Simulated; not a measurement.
**SiC (P6_3mc): equation of state with a fit in Python**

A script is to give an equation of state with a fit; the system is SiC (P6_3mc).

Computed with an electronic-structure code through its Python package. Level of theory: DFT PBE, plane waves, PAW.

**What is known from experiment.**

The hexagonal space group P6₃mc covers several stackings of SiC, so each value below belongs to the polytype named.

For 6H at 292 K, polarised infrared reflectance puts the E1(TO) mode at 797.5 cm⁻¹ and the LO mode for E ⊥ c at a wavelength of 10.26 µm [2]. The TO value is a one-oscillator fit to a gray crystal, with reflectance scaled to a 97% maximum; the colour is linked to impurities that should not affect the main band [2].

For E ∥ c, A1(TO) is fitted at 787.8 cm⁻¹; its position is hard to constrain but clearly below that for E ⊥ c [2]. The corresponding A1(LO) is 966.9 cm⁻¹ with one oscillator and 968.9 cm⁻¹ with four [2]. Compiled 6H dielectric constants along c are 10.03 (static) and 6.70 (high-frequency) [3]. Their ratio, about 1.5, matches the squared LO/TO frequency ratio; this is a consistency check rather than independent support, since static constants of SiC are commonly derived from phonon frequencies by this very relation.

The four-oscillator fit adds weak features at 836.0 (broad), 883.7 and 888.5 cm⁻¹; the source suggests that impurities are connected with the strength of the folded modes [2]. A synthetic moissanite gem shows a further weak mode at 970.0 cm⁻¹ for E ⊥ c, which the source finds consistent with zone folding [2].

Hard X-ray photoemission from n-type 4H wafers, through about 10 nm of annealed SiO₂ on the Si face, gives C 1s at 282.7 eV, alike for four annealing atmospheres [6]. For the N₂-annealed sample, Si 1s lies at 1840.5 ± 0.1 eV, and Si 2s at 151.8 and 151.9 ± 0.1 eV with 6 and 4 keV photons [6]. These energies depend on the Fermi level, so splittings compare better with theory than absolute positions.

Compiled 6H bond lengths are 1.886 Å (three bonds) and 1.894 Å (along the stacking axis) [7]. Compiled cyclotron-resonance masses for 6H are 0.66 ± 0.02 (perpendicular) and 1.85 ± 0.03 m₀ (parallel) for holes, and 0.48 ± 0.02 m₀ for electrons (perpendicular) [8].

The compiled 6H indirect gap, 3.02 eV, is labelled room temperature [4] but matches the known low-temperature excitonic gap. Zero-point motion and exciton binding both place such an edge below a static quasiparticle gap.

Raman lines of a natural 6H grain from siliceous breccia include A1(LO) at 963.0 ± 0.3 cm⁻¹, below both infrared results, and E2(TO) at 762.0 and 783.0 ± 0.3 cm⁻¹ [1]. The E2 lines are unusual, lying some 5 cm⁻¹ below their customary positions.

Several compiled values are doubtful. The 4H c axis of 10.053 Å [3] is roughly 0.3% short. The 6H expansion along a, 4.3 × 10⁻⁶ /K [5], is too high for room temperature, where about 3 × 10⁻⁶ /K is usual. The 4H exciton binding energy of 35 meV [9] compares with a usual 20 meV. The 6H "optical phonon energy" of 0.104 eV [10] falls between the zone-centre TO and LO energies and represents neither.

Sources

[1] "Insight into the structural, elastic and electronic properties of a new orthorhombic 6O-SiC polytype" (2020, doi:10.1038/s41598-020-64415-4)
[2] "Optical properties of silicon carbide for astrophysical applications I. New laboratory infrared reflectance spectra and optical constants" (2008, arXiv:0803.1210)
[3] a printed reference work, on basic parameters of silicon carbide polytypes
[4] a printed reference work, on semiconductor band gaps, excitons and lattice parameters
[5] a printed reference work, on material properties of III-nitride semiconductors and SiC
[6] "Effects of nitridation on SiC/SiO$_2$ structures studied by hard X-ray photoelectron spectroscopy" (2019, arXiv:1912.06592)
[7] a printed reference work, on structural, mechanical and thermal properties of silicon carbide polytypes
[8] a printed reference work, on effective masses and transport in group IV semiconductors
[9] a printed reference work, on zinc oxide ultraviolet photodetectors and wide-gap semiconductors
[10] a printed reference work, on MESFET devices and semiconductor material properties

This is context; the session makes no direct comparison.

## 1. The system

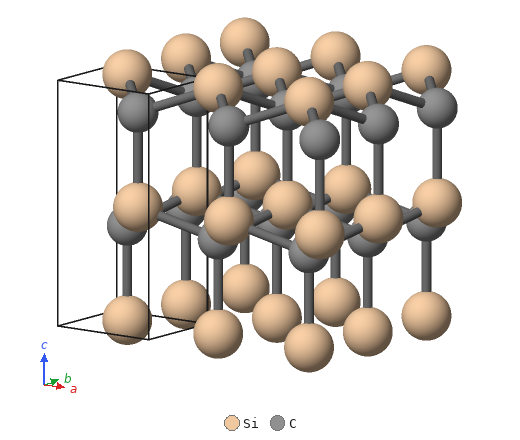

The structure that the script starts from, seen slightly off an axis (silicon light orange, carbon grey). 3×3×1 cells are drawn. Atoms on cell faces are repeated.

The script holds or builds the structure itself.

## 2. The script

run_eos.py

```python
"""Energy against volume for SiC, with a fit."""

import warnings

import dft as az
import numpy as np

vectors0 = np.array([
    [3.076, 0.0, 0.0],
    [-1.538, 2.66389414, 0.0],
    [0.0, 0.0, 5.048],
])
sites = [
    ("Si", [1 / 3, 2 / 3, 0.0]),
    ("Si", [2 / 3, 1 / 3, 0.5]),
    ("C", [1 / 3, 2 / 3, 0.385]),
    ("C", [2 / 3, 1 / 3, 0.885]),
]


def build(cell):
    crystal = az.Crystal(lattice=az.Lattice.of(cell))
    for symbol, position in sites:
        crystal = crystal.atom(symbol, position)
    return crystal

warnings.simplefilter("ignore", az.DeckWarning)

# uniform scaling of the cell
volumes, energies = [], []
for scale in np.linspace(0.95, 1.07, 5):
    cell = vectors0 * scale ** (1 / 3)
    setup = (
        build(cell).calculation()
        .functional("pbe")
        .occupations("Fermi-Dirac", width=0.02)
        .basis(470)
        .kpoints(12, 12, 6)
    )
    r = setup.run().report
    volumes.append(abs(np.linalg.det(cell)) / len(sites))
    energies.append(r["free_energy_ev"] / len(sites))
    print(f"V = {volumes[-1]:8.4f} A^3/atom  F = {energies[-1]:.5f} eV/atom")

# third-order Birch-Murnaghan: a cubic in V^(-2/3)
x = np.array(volumes) ** (-2 / 3)
poly = np.polynomial.Polynomial.fit(x, energies, 3).convert()
roots = poly.deriv().roots()
x0 = min((r.real for r in roots if abs(r.imag) < 1e-9 and poly.deriv(2)(r.real) > 0), key=lambda r: abs(r - x.mean()))
v0 = x0 ** -1.5
b0 = 4 / 9 * poly.deriv(2)(x0) * v0 ** (-7 / 3) * 160.21766
b1 = 4 + 2 / 3 * x0 * poly.deriv(3)(x0) / poly.deriv(2)(x0)
print(f"V0 = {v0:.4f} A^3/atom, B0 = {b0:.1f} GPa, dB/dP = {b1:.2f}")
```

## 3. What the engine is handed

The engine receives this input (first run):

```yaml
crystal:
  lattice:
    - [3.023854332984034, 0.0, 0.0]
    - [-1.511927166492017, 2.6187346677014878, 0.0]
    - [0.0, 0.0, 4.962424145937387]
  atoms:
    - { symbol: Si, position: [0.3333333333333333, 0.6666666666666666, 0.0] }
    - { symbol: Si, position: [0.6666666666666666, 0.3333333333333333, 0.5] }
    - { symbol: C, position: [0.3333333333333333, 0.6666666666666666, 0.385] }
    - { symbol: C, position: [0.6666666666666666, 0.3333333333333333, 0.885] }
basis:
  ecutwfc: 470.0
kpoints:
  mp_grid:
    grid: [12, 12, 6]
hamiltonian:
  xc: pbe
scf:
  occupations:
    method: fermi_dirac
    width: 0.02
```

## 4. Launch

Started as:

```
> python run_eos.py
```

Standard output:

```text
V =   9.8240 A^3/atom  F = -443.53603 eV/atom
V =  10.1342 A^3/atom  F = -443.56010 eV/atom
V =  10.4444 A^3/atom  F = -443.56957 eV/atom
V =  10.7546 A^3/atom  F = -443.56642 eV/atom
V =  11.0649 A^3/atom  F = -443.55237 eV/atom
V0 = 10.5159 A^3/atom, B0 = 213.1 GPa, dB/dP = 3.94
```

It took 5.8 s on 1 thread of AMD EPYC 9R45 (Zen 5), shared host; peak memory 0.43 GiB.

## 5. Inputs of later runs

The engine's inputs for some of the other runs:

Run 2, against run 1:

```diff
@@ -3,3 +3,3 @@
-    - [3.023854332984034, 0.0, 0.0]
-    - [-1.511927166492017, 2.6187346677014878, 0.0]
-    - [0.0, 0.0, 4.962424145937387]
+    - [3.0553550826546307, 0.0, 0.0]
+    - [-1.5276775413273154, 2.646015117133578, 0.0]
+    - [0.0, 0.0, 5.014119784538549]
```

Run 4, against run 1:

```diff
@@ -3,3 +3,3 @@
-    - [3.023854332984034, 0.0, 0.0]
-    - [-1.511927166492017, 2.6187346677014878, 0.0]
-    - [0.0, 0.0, 4.962424145937387]
+    - [3.1164783261508653, 0.0, 0.0]
+    - [-1.5582391630754326, 2.6989493987224638, 0.0]
+    - [0.0, 0.0, 5.114428670484255]
```

Run 5, against run 1:

```diff
@@ -3,3 +3,3 @@
-    - [3.023854332984034, 0.0, 0.0]
-    - [-1.511927166492017, 2.6187346677014878, 0.0]
-    - [0.0, 0.0, 4.962424145937387]
+    - [3.1461608585635097, 0.0, 0.0]
+    - [-1.5730804292817548, 2.7246552258207744, 0.0]
+    - [0.0, 0.0, 5.163140446693302]
```

## 6. The runs side by side

From the records of these 5 runs:

| run | volume (Å³/atom) | energy from run 3 (meV/atom) | SCF cycles | CPU time (s) |
| --- | --- | --- | --- | --- |
| 1 | 9.824 | 33.54 | 6 | 1.1 |
| 2 | 10.134 | 9.47 | 6 | 1.1 |
| 3 | 10.444 | 0.00 | 6 | 1.1 |
| 4 | 10.755 | 3.15 | 6 | 1.1 |
| 5 | 11.065 | 17.20 | 6 | 1.1 |

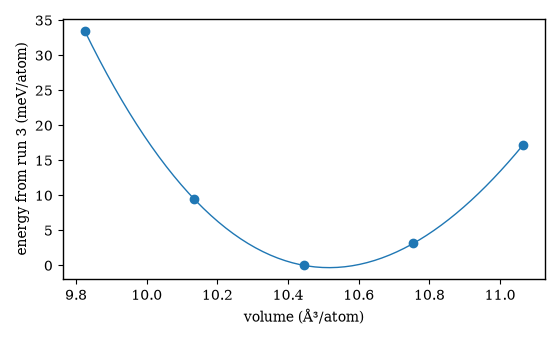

Energy against volume; the line is a third-order Birch-Murnaghan fit.

## 7. What came out

| quantity | value |
| --- | --- |
| runs compared | 5 |
| range of energy | 33.54 meV/atom |
| lowest point, volume (Å³/atom) | 10.444 |
| equilibrium volume (fit) | 10.52 Å³/atom |
| bulk modulus (fit) | 213 GPa |

A third-order Birch-Murnaghan fit through the 5 points has its minimum at 10.52 Å³ an atom, 1.7 % above the typed cell, with a bulk modulus of 213 GPa and dB/dP = 3.9. From that minimum the energy rises by 33.9 meV an atom on the compressed side and 17.5 meV on the expanded side. What to keep in mind:
- Shape and fractional positions are held along the curve, so the bulk modulus is an upper value where they are free to relax.
